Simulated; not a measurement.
# MnO: relaxing cell and atoms and phonons

The task, for MnO: 3 runs in a chain (relaxing cell and atoms and phonons).

Program: an electronic-structure code. Level of theory: DFT PBE, scalar-relativistic, plane waves, PAW. These are calculated values, not measurements.

**What is known from experiment.**

At room temperature MnO is a largely ionic rock-salt crystal ($Fm\bar{3}m$), in which high-spin $\mathrm{Mn^{2+}}$ and $\mathrm{O^{2-}}$ each have six neighbours of the other kind. Its cubic edge is compiled as $4.4448$ Å at 299 K [2] and $0.4445$ nm [1], and the Mn–O distance as $2.22$ Å [10]. Thermal expansion makes this edge roughly 0.3 % longer than near zero temperature, and zero-point motion adds an expansion of comparable size over a static lattice. The oxide can be deficient in manganese, so the compiled values are not fine tests.

The strength of the ionic bonding shows in a compiled lattice energy of $-39.5$ eV relative to free ions [6]. The formation enthalpy from the elements at 298 K is compiled as $-384.928$ kJ/mol [4] and $-92.07$ kcal/mol [5], which agree to about 0.3 kJ/mol. Compiled elastic constants are, in units of $10^{11}$ dyn/cm², $C_{11}=22.4$, $C_{12}=11.4$ and $C_{44}=7.8$ [3], against $22.3$, $12$ and $7.9$ [6]; $C_{12}$ differs most.

The half-filled $3d$ shell gives a compiled effective paramagnetic moment of $5.95\,\mu_B$ [12], which is not the ordered moment. Antiferromagnetic order sets in at a compiled 117 K [8] or 120 K [9]. According to earlier work quoted in [7], the moments form ferromagnetic sheets parallel to (111), coupled antiferromagnetically, and lie in these sheets along $\langle 11\bar{2}\rangle$. As also reported there from earlier work, this spin structure is incompatible with a purely rhombohedral distortion [7].

The polar lattice modes follow this order. Far-infrared reflectivity from a (100) single-crystal platelet gives three transverse modes at 5 K, the lowest near 264 and the highest near 292 cm⁻¹ [7]. A calculation with disordered moments, or with none, would miss this splitting. In the paramagnetic phase at room temperature the longitudinal mode lies at 556 cm⁻¹; the fits left out a range below it where anharmonic effects are strong [7]. A compiled longitudinal frequency of $14.51$ THz [3] is some 13 % lower, unusual beside infrared results, and doubtful.

The static dielectric constant calculated from the fitted modes is $20.75$ at room temperature and $20.6$ at 5 K, the latter summed over all three modes [7]. The electronic part, $\varepsilon_\infty=4.85$, is an average over 5 to 305 K of fits that scatter between 4.7 and 5.0 without a systematic trend [7]. The square of the compiled refractive index, $2.19$ [13], falls within that scatter.

Commercial MnO has an optical gap of $4.13$ eV by UV-vis spectroscopy [14], somewhat above the roughly 3.6 to 3.8 eV usual for the absorption onset. Electron–hole attraction and lattice vibrations both place an optical gap below the static quasiparticle gap.

For a reference MnO sample, the Mn K edge lies at $6545.7\pm0.5$ eV, read at half the step height of the background function because a broad peak alters the slope at the edge [11].

Sources

[1] a printed reference work, on crystal structures of compound semiconductors and lattice constants
[2] a printed reference work, on lattice parameters of rock-salt type crystals
[3] a printed reference work, on interatomic potentials for metal oxide simulations
[4] a printed reference work, on estimating formation enthalpies of binary complex oxides
[5] a printed reference work, on standard thermochemical properties of inorganic compounds
[6] a printed reference work, on interatomic potentials for ionic metal oxides
[7] "Magnetic-order induced phonon splitting in MnO from far-infrared spectroscopy" (2007, arXiv:0707.0820)
[8] a printed reference work, on antiferromagnetic ordering temperatures of transition metal salts
[9] a printed reference work, on magnetic properties of ferrites and antiferromagnets
[10] a printed reference work, on structure and formation heats of inorganic solids
[11] "Structural and paramagnetic properties of dilute Ga1-xMnxN" (2009, arXiv:0912.4216)
[12] a printed reference work, on antiferromagnetic crystals, Néel temperatures and magnetic moments
[13] a printed reference work, on refractive indices of inorganic crystals for identification
[14] "Efficient Water Splitting Cascade Photoanodes with Ligand‐Engineered MnO Cocatalysts" (2018, doi:10.1002/advs.201800727)

This is context; the session makes no direct comparison.

### 1 Starting point

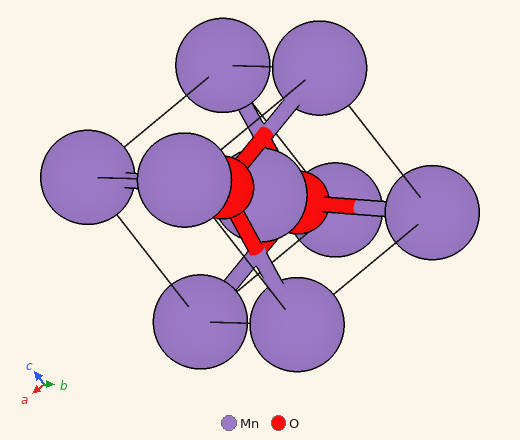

Start, viewed slightly off an axis; manganese light purple, oxygen red. Atoms on the faces are drawn again on the opposite ones.

As a file:

```cif
data_structure
_symmetry_space_group_name_H-M 'P 1'
_symmetry_Int_Tables_number 1
_cell_length_a 5.4276
_cell_length_b 5.4276
_cell_length_c 5.4276
_cell_angle_alpha 33.557
_cell_angle_beta 33.557
_cell_angle_gamma 33.557
_cell_volume 43.52
loop_
_atom_site_label
_atom_site_type_symbol
_atom_site_fract_x
_atom_site_fract_y
_atom_site_fract_z
_atom_site_occupancy
Mn1 Mn 0.00000 0.00000 0.00000 1
Mn2 Mn 0.50000 0.50000 0.50000 1
O1 O 0.25000 0.25000 0.25000 1
O2 O 0.75000 0.75000 0.75000 1
```

### 2 Relaxing cell and atoms: MnO, moments +−

input.yaml reads:

```yaml
crystal:
  lattice:
    - [2.2158, 2.2158, 4.4316]
    - [4.4316, 2.2158, 2.2158]
    - [2.2158, 4.4316, 2.2158]
  atoms:
    - { symbol: Mn, position: [0.0, 0.0, 0.0], spin: 5.0 }
    - { symbol: Mn, position: [0.5, 0.5, 0.5], spin: -5.0 }
    - { symbol: O, position: [0.25, 0.25, 0.25] }
    - { symbol: O, position: [0.75, 0.75, 0.75] }
magnetization:
  spin_polarized: true
scf:
  occupations: { method: fixed }
output:
  forces: true
  stress: true
  populations: true
  write_density: true
  write_potential: true
  elf: true
  volumetric_format: npy
hamiltonian:
  xc: pbe
relax:
  f_tol: 0.003
  cell: { stress_tol: 0.02 }
kpoints:
  mp_grid: { grid: [10, 10, 10] }
```

Launch:

```
> dft run input.yaml --threads 4 --pin off --max-ram 10240MiB --backend cpu --events-out ev --progress --plain --runs-dir out
```

Standard output:

```text
Warning: RAYON_NUM_THREADS=4 ignored (pool sized by the plan → 4); use --threads N
basis.fft_grid_basis auto: the FFT boxes are laid along the combinations [[1, -1, 0], [0, 1, 0], [0, -1, 1]] of the cell's own vectors, 3.134, 5.428 and 3.134 Å long. The dense box has 24×40×24 points. Along the cell's own vectors, as sized, it would have 40×40×40, 2.78 times as many. Of the 12 symmetry operations that the crystal satisfies within crystal.symmetry.tolerance (time reversal apart; of a slab, those that keep its plane) the dense box along the cell's own vectors carries 12, and the one as laid loses 8 of those. basis.fft_grid_basis: typed keeps the cell's own vectors: state it where this run's energies or levels are differenced outside the engine with another run's, or held beside a run that keeps those vectors. Those combinations have planes normal to reciprocal vector 3, as the cell's own vectors have. Each planar average written beside output.write_density, output.write_potential has a row for each plane of the box: 24. The volumetric files lie along those combinations, not along the cell's own vectors: a cube or XSF file states them, and fields.json those of NumPy files.
Engine: dft, x86_64-unknown-linux-gnu
Pseudopotentials: kind: paw
Pseudopotential: Mn, paw, valence charge 15, recommended cutoff 420 eV (normal), Mn.paw
Pseudopotential: O, paw, valence charge 6, recommended cutoff 420 eV (normal), O.paw
Functional definition: PBE
  parameter kappa = 0.804
  parameter beta = 0.06672455060314922
  exchange = pbe_x(kappa = kappa, mu = beta*pi^2/3)
  correlation = pbe_c(beta = beta)
Crystal: 4 atoms, lattice volume = 43.516 Å³
Basis set: ecut = 420 eV, 845 PW (Γ), FFT grids on a1−a2, a2, −a2+a3, exchange–correlation on 48×80×48 points (8 copies of the dense FFT grid, shifted against one another)
Bands: 32, of which v1, the nominal top of the filled ones, is band 21 counted from 1 (20 counted from 0)
Symmetry: 12 space group operations
Space group: R-3m (ITA 166), of the structure as read, at distance tolerance 3.5e-5 Å
Magnetic group: BNS 166.102 (UNI 1332), of the structure as read, at distance tolerance 3.5e-5 Å
k-points: 116 of 1000
Non-local potential: Mn, projectors of the file, l = 0: 3, l = 1: 2, l = 2: 3, l = 3: 1
Non-local potential: O, projectors of the file, l = 0: 2, l = 1: 2, l = 2: 1
PAW form: soft (Blöchl's): semilocal exchange-correlation on the pseudo side does not see the compensation charge
PAW one-centre angular grid: Mn, 590 points (default); XC on 64 Gauss nodes
PAW one-centre angular grid: O, 110 points (default); XC on 64 Gauss nodes
Initial density: superposition of atomic densities (chi_scale 0.1, normalization cell, long waves kept (reshape's long-wave potential 0.00 eV rms))
Starting moments: Σ|m| = 10 μB on 2 of 4 sites
Starting magnetic order: antiferromagnet; a translation exchanges its spin sublattices: spin-degenerate at every k-point
Initial wavefunctions: pseudopotential atomic-orbital guess
Functional: x = pbe(κ = 0.804, μ = 0.2195149727645171), c = pbe(β = 0.06672455060314922)
SCF iter   1: F=—  HF=-8936.827706 eV  |F-HF|=—  |Δ(HF+E_count)|=         —  Δρ=1.33e-1 (↑1.33e-1 ↓1.33e-1)  dr2=2.57e1  dr2_m=5.33e-1  M=0.000 μB ∫|m|=8.046 μB  β_m=0.30  ethr=3.10e-3  ⟨swp⟩=4.0  Hψ=11051  notcnv=0  defer=968
preconditioner: auto → none  [insulator: Δε(μ)=0.010 eV  Ē_g=11.569 eV  n_scr=16 (ndim 8)  ℏωp=28.7 eV  f_vac=0.000  ε∞_Penn≈7.2]
SCF iter   2: F=—  HF=-8933.897764 eV  |F-HF|=—  |Δ(HF+E_count)|=    2.93e0  Δρ=6.06e-2 (↑6.06e-2 ↓6.06e-2)  dr2=5.40e0  dr2_m=1.38e-1  M=0.000 μB ∫|m|=9.221 μB  β_m=0.30  ethr=3.10e-3  ⟨swp⟩=3.0  Hψ=8600  notcnv=0  defer=890
SCF iter   3: F=—  HF=-8932.622706 eV  |F-HF|=—  |Δ(HF+E_count)|=    1.28e0  Δρ=1.96e-2 (↑1.96e-2 ↓1.96e-2)  dr2=2.73e-1  dr2_m=8.22e-2  M=0.000 μB ∫|m|=9.116 μB  β_m=0.30  ethr=3.10e-3  ⟨swp⟩=2.0  Hψ=6755  notcnv=0  defer=601
Mixer restart at iter 3: flushing history
spin-set hold released at iteration 3 (the charge has settled, or the pull on large starting moments outlasts its swing): the magnetisation degrees of freedom join the quasi-Newton model from the next iteration; the mixer history was flushed
SCF iter   4: F=—  HF=-8932.610450 eV  |F-HF|=—  |Δ(HF+E_count)|=   1.23e-2  Δρ=1.43e-2 (↑1.43e-2 ↓1.43e-2)  dr2=6.85e-2  dr2_m=4.91e-2  M=0.000 μB ∫|m|=9.061 μB  β_m=0.39  ethr=6.50e-4  ⟨swp⟩=2.3  Hψ=5635  notcnv=0  defer=896
SCF iter   5: F=—  HF=-8932.632047 eV  |F-HF|=—  |Δ(HF+E_count)|=   2.16e-2  Δρ=8.54e-3 (↑8.54e-3 ↓8.54e-3)  dr2=2.31e-2  dr2_m=2.02e-2  M=0.000 μB ∫|m|=9.065 μB  β_m=0.54  ethr=1.63e-4  ⟨swp⟩=2.0  Hψ=4192  notcnv=0  defer=1026
SCF iter   6: F=—  HF=-8932.646684 eV  |F-HF|=—  |Δ(HF+E_count)|=   1.46e-2  Δρ=8.75e-4 (↑8.75e-4 ↓8.75e-4)  dr2=4.04e-4  dr2_m=1.24e-4  M=0.000 μB ∫|m|=9.042 μB  β_m=0.52  ethr=5.49e-5  ⟨swp⟩=2.5  Hψ=5438  notcnv=0  defer=925
SCF iter   7: F=—  HF=-8932.646519 eV  |F-HF|=—  |Δ(HF+E_count)|=   1.66e-4  Δρ=5.48e-4 (↑5.48e-4 ↓5.48e-4)  dr2=9.23e-5  dr2_m=8.79e-5  M=0.000 μB ∫|m|=9.040 μB  β_m=0.64  ethr=9.62e-7  ⟨swp⟩=2.1  Hψ=5847  notcnv=0  defer=1033
SCF iter   8: F=—  HF=-8932.646539 eV  |F-HF|=—  |Δ(HF+E_count)|=   2.03e-5  Δρ=1.96e-4 (↑1.96e-4 ↓1.96e-4)  dr2=1.46e-5  dr2_m=1.04e-5  M=0.000 μB ∫|m|=9.039 μB  β_m=0.80  ethr=2.20e-7  ⟨swp⟩=2.2  Hψ=4414  notcnv=0  defer=755
SCF iter   9: F=—  HF=-8932.646545 eV  |F-HF|=—  |Δ(HF+E_count)|=   6.28e-6  Δρ=3.16e-5 (↑3.16e-5 ↓3.16e-5)  dr2=3.22e-7  dr2_m=2.92e-7  M=0.000 μB ∫|m|=9.039 μB  β_m=0.90  ethr=3.49e-8  ⟨swp⟩=2.0  Hψ=4233  notcnv=0  defer=863
SCF iter  10: F=-8932.646545 eV  HF=-8932.646545 eV  |F-HF|=1.63e-9  |Δ(HF+E_count)|=   1.65e-7  Δρ=2.69e-6 (↑2.69e-6 ↓2.69e-6)  dr2=1.03e-9  dr2_m=2.54e-9  M=0.000 μB ∫|m|=9.039 μB  ethr=2.38e-10  ⟨swp⟩=7.0  Hψ=17499  notcnv=0
SCF 1 converged in 10 iterations: F = -8932.646545 eV  dr2 = 1.03e-9
relax step   1: F+E_penalty+E_count = -8932.64654537 eV  Δ(F+E_penalty+E_count) = +0.000e0 eV  max|allowed force component| = 5.049e-29 eV/Å  Δτ_max = 0.0000 Å  P = +0.711 GPa  Ω = 43.516 Å³  (10 SCF iters, dr2 threshold 1.00e-7 eV, accepted)
[... 14 lines left out ...]
relax step   2: F+E_penalty+E_count = -8932.66778106 eV  Δ(F+E_penalty+E_count) = -2.124e-2 eV  max|allowed force component| = 2.033e-28 eV/Å  Δτ_max = 0.0000 Å  P = -0.340 GPa  Ω = 43.627 Å³  energy of the carried Pulay correction = -4.156e-4 eV  (6 SCF iters, dr2 threshold 4.00e-7 eV, accepted)
[... 18 lines left out ...]
relax step   4: F+E_penalty+E_count = -8932.66826396 eV  Δ(F+E_penalty+E_count) = -1.555e-4 eV  max|allowed force component| = 8.606e-30 eV/Å  Δτ_max = 0.0000 Å  P = +0.015 GPa  Ω = 43.531 Å³  energy of the carried Pulay correction = -4.450e-5 eV  (5 SCF iters, dr2 threshold 3.51e-8 eV, accepted)
[... 21 lines left out ...]
relax step   6: F+E_penalty+E_count = -8932.66944722 eV  Δ(F+E_penalty+E_count) = -1.202e-3 eV  max|allowed force component| = 2.562e-29 eV/Å  Δτ_max = 0.0000 Å  P = +0.037 GPa  Ω = 43.536 Å³  stress off target by 1.60e-1 GPa  SCF on the basis re-selected at this cell (its energy is not comparable with the rows above)  (7 SCF iters)
[... 20 lines left out ...]
relax step   8: F+E_penalty+E_count = -8932.66953405 eV  Δ(F+E_penalty+E_count) = -1.411e-5 eV  max|allowed force component| = 8.021e-30 eV/Å  Δτ_max = 0.0000 Å  P = +0.004 GPa  Ω = 43.534 Å³  stress off target by 1.18e-2 GPa  SCF on the basis re-selected at this cell (its energy is not comparable with the rows above)  (6 SCF iters)
[... 1 line left out ...]
SCF converged after 6 iterations
Magnetization: 0.0000 μB (21.0000 up, 21.0000 down)
Absolute magnetization: 9.0170 μB (∫|ρ↑−ρ↓|, with the PAW one-centre terms)
Spin contamination: 4.6991 ħ² per cell (⟨S²⟩ above its minimum at these occupations)
Per-site moments (μB) at R_I (Å): [(4.043208117147882, 0.9145729343277184), (-4.043208117147883, 0.9145729343277181), (4.593983640981449e-16, 0.9145729343277184), (-4.2434358358128963e-16, 0.9145729343277181)]
Free energy (F): -8932.669534 eV
Harris-Foulkes:  -8932.669534 eV  (|F-HF|=3.64e-11)
Internal energy: -8932.669534 eV  (E = F + TS)
E sigma→0 (E₀):  -8932.669534 eV
Fermi energy:    12.855823 eV
--- Per-component energies (eV) ---
  E_band       = -488.844935
  E_kinetic    = 948.730397
  E_local      = -4441.714943  (includes V_loc(G=0)·N_el)
  E_nonlocal   = 605.077392
  E_hartree    = 1781.832034
  E_xc         = -369.326023
  E_vxc        = -471.791376  (∫ρ·V_xc dr)
  E_paw        = -2932.047091  (= ΣΔE_a)
  E_vpaw       = -692.815295  (= ΣTr[D̂ρ^β])
  E_aug_tail   = 0.004822  (compensation charges beyond the density's cutoff)
  E_ewald      = -4525.226122
  E_smearing   = -0.000000  (= −TS)
  E_closure    = -0.000000  (closes the sum)
  Σ components = -8932.669534   (vs F -8932.669534, Δ=0.00e0)
--- Forces (eV/Å), atoms counted from 1 ---
  atom   1  Mn    -0.00000000    -0.00000000    -0.00000000
  atom   2  Mn     0.00000000    -0.00000000    -0.00000000
  atom   3  O     -0.00000000    -0.00000000    -0.00000000
  atom   4  O      0.00000000     0.00000000     0.00000000
  max |Σ_I F_I| component: 1.01e-28 eV/Å
--- Stress (GPa, compression-positive) ---
        0.004466      -0.007344      -0.007344
       -0.007344       0.004466      -0.007344
       -0.007344      -0.007344       0.004466
  P = ⅓ Tr σ = 0.0045 GPa (0.045 kbar)
--- Band table (eV; the first three rows and the last of 232) ---
[... 4 lines left out ...]
--- Relaxed structure (6 steps of the walk, 6 accepted, 2 SCFs on fresh bases) ---
  F+E_penalty+E_count = -8932.66953405 eV   max|allowed force component| = 8.021e-30 eV/Å   (the final SCF, on the basis selected at the relaxed cell)
  cell:  # Å, volume = 43.5344 Å³
    - [2.1151272671929044, 2.1151272671929044, 4.365591680117434]
    - [4.365591680117433, 2.1151272671929044, 2.1151272671929044]
    - [2.1151272671929044, 4.365591680117433, 2.1151272671929044]
  atoms:
    - { symbol: Mn, position: [-3.555802329682966e-35, 4.7285734183271605e-35, 3.006198508285779e-36] }
    - { symbol: Mn, position: [0.5, 0.5, 0.5] }
    - { symbol: O, position: [0.2499999999999999, 0.25000000000000017, 0.25000000000000017] }
    - { symbol: O, position: [0.7499999999999999, 0.7500000000000002, 0.7500000000000002] }
--- Löwdin populations: 4 sites ---
  site symbol       q [e]    m [muB]
     0     Mn     13.8561     4.4673
     1     Mn     13.8561    -4.4673
     2      O      7.0296    -0.0000
     3      O      7.0296    -0.0000
  spilling = 0.005443 (of n_electrons = 42.000000)
```

Run time: 24 s. Hardware: 4 threads of Intel Xeon Platinum 8259CL at 2.50GHz (Skylake/Cascade Lake), shared host; peak memory 0.59 GiB.

Relaxation path:

| step | E - E(step 1) (eV/cell) | largest force component (eV/Å) | pressure (GPa) | volume (Å³) |
| --- | --- | --- | --- | --- |
| 1 | 0.0000 | 0.0000 | 0.71 | 43.52 |
| 2 | -0.0212 | 0.0000 | -0.34 | 43.63 |
| 3 | -0.0216 | 0.0000 | -0.11 | 43.57 |
| 4 | -0.0217 | 0.0000 | 0.01 | 43.53 |
| 5 | -0.0217 | 0.0000 | 0.00 | 43.54 |
| 6 | -0.0229 | 0.0000 | 0.04 | 43.54 |
| 7 | -0.0230 | 0.0000 | 0.01 | 43.53 |
| 8 | -0.0230 | 0.0000 | 0.00 | 43.53 |

Step 1 is the start. Steps 6, 8 each repeat the geometry before them on a plane-wave basis chosen anew, so the energy can jump there without any move.

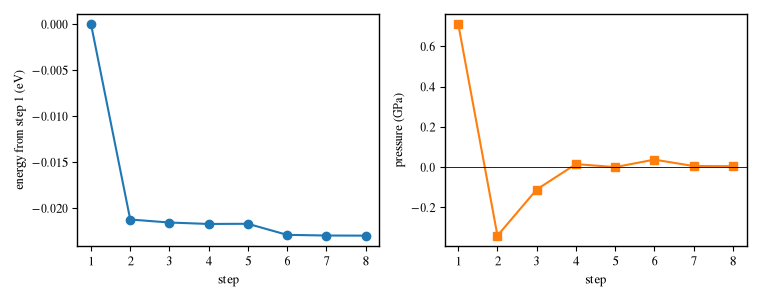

Energy and pressure along the relaxation.

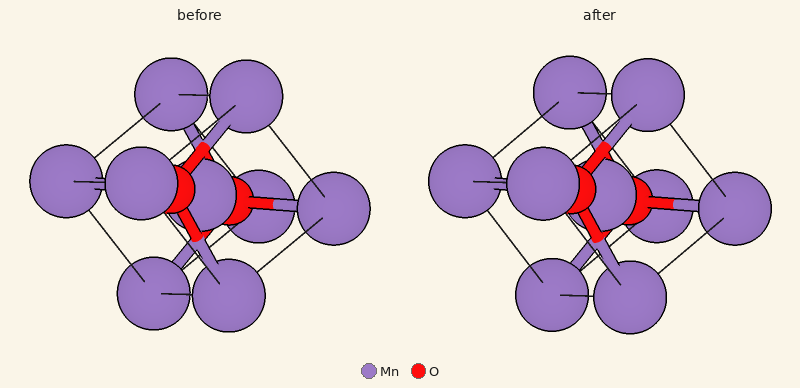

The structure before (left) and after (right) the relaxation, drawn at the same scale.

|  | before | after | change |
| --- | --- | --- | --- |
| a (Å) | 5.428 | 5.292 | -2.5 % |
| b (Å) | 5.428 | 5.292 | -2.5 % |
| c (Å) | 5.428 | 5.292 | -2.5 % |
| α (°) | 33.56 | 35.00 | +4.3 % |
| β (°) | 33.56 | 35.00 | +4.3 % |
| γ (°) | 33.56 | 35.00 | +4.3 % |
| volume (Å³/atom) | 10.88 | 10.88 | 0.0 % |
| shortest distance (Å) | 2.216 | 2.217 | +0.1 % |
| space group (0.01 Å) | Fm-3m | R-3m | changed |

Site by site:

| atom | moment in the atom's sphere (μB) | Löwdin electrons |
| --- | --- | --- |
| Mn1 | 4.04 | 13.86 |
| Mn2 | -4.04 | 13.86 |
| O3 | 0.00 | 7.03 |
| O4 | 0.00 | 7.03 |

The Löwdin counts miss 0.23 of the 42 electrons, which the atomic orbitals do not span, so they are no charges.

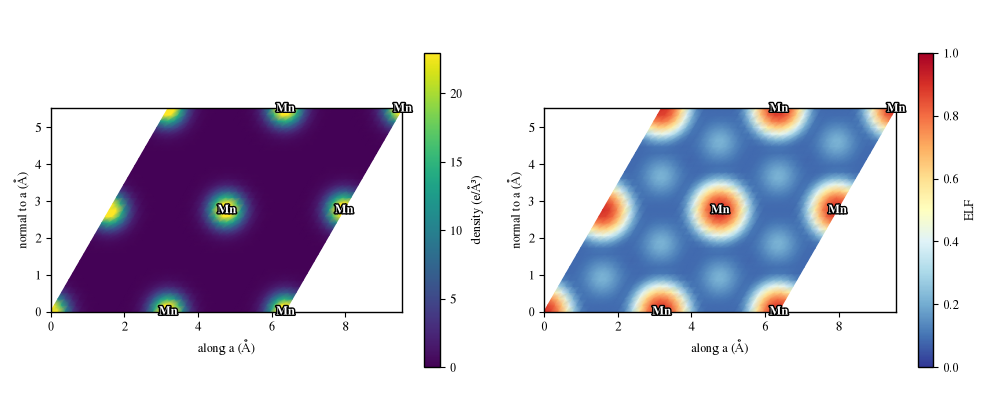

Density (left) and ELF (right) in a lattice plane of the grid's cell (edges 3.18 and 3.18 Å, at 0.000 of the third edge), which holds Mn. Only atoms in the plane are labelled; the density scale stops at 22.95 e/Å³. Both are smooth fields of the valence electrons: close to the nuclei they are not physical.

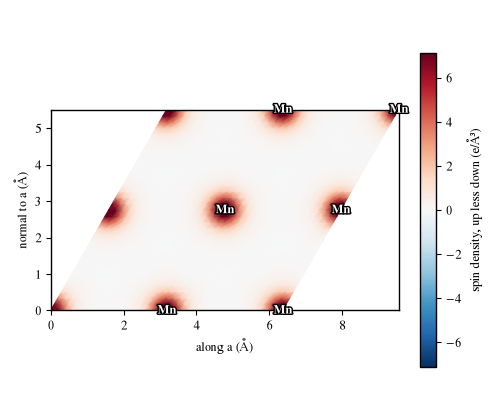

Spin density in a lattice plane of the grid's cell (edges 3.18 and 3.18 Å, at 0.000 of the third edge), which holds Mn.

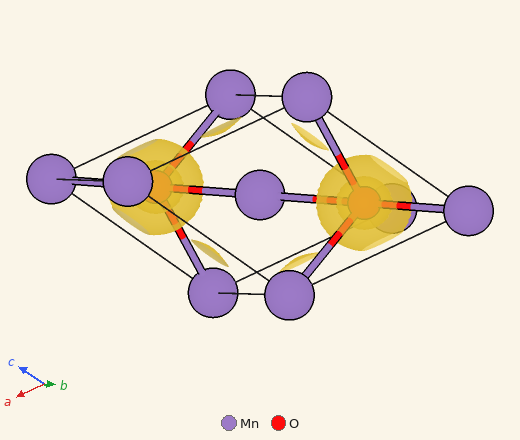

Surface of ELF = 0.76, drawn in one cell.

The highest ELF values outside the cores: 0.82 in the shell around O, 0.6 Å from O.

(Part 1 of 3 ends here.)
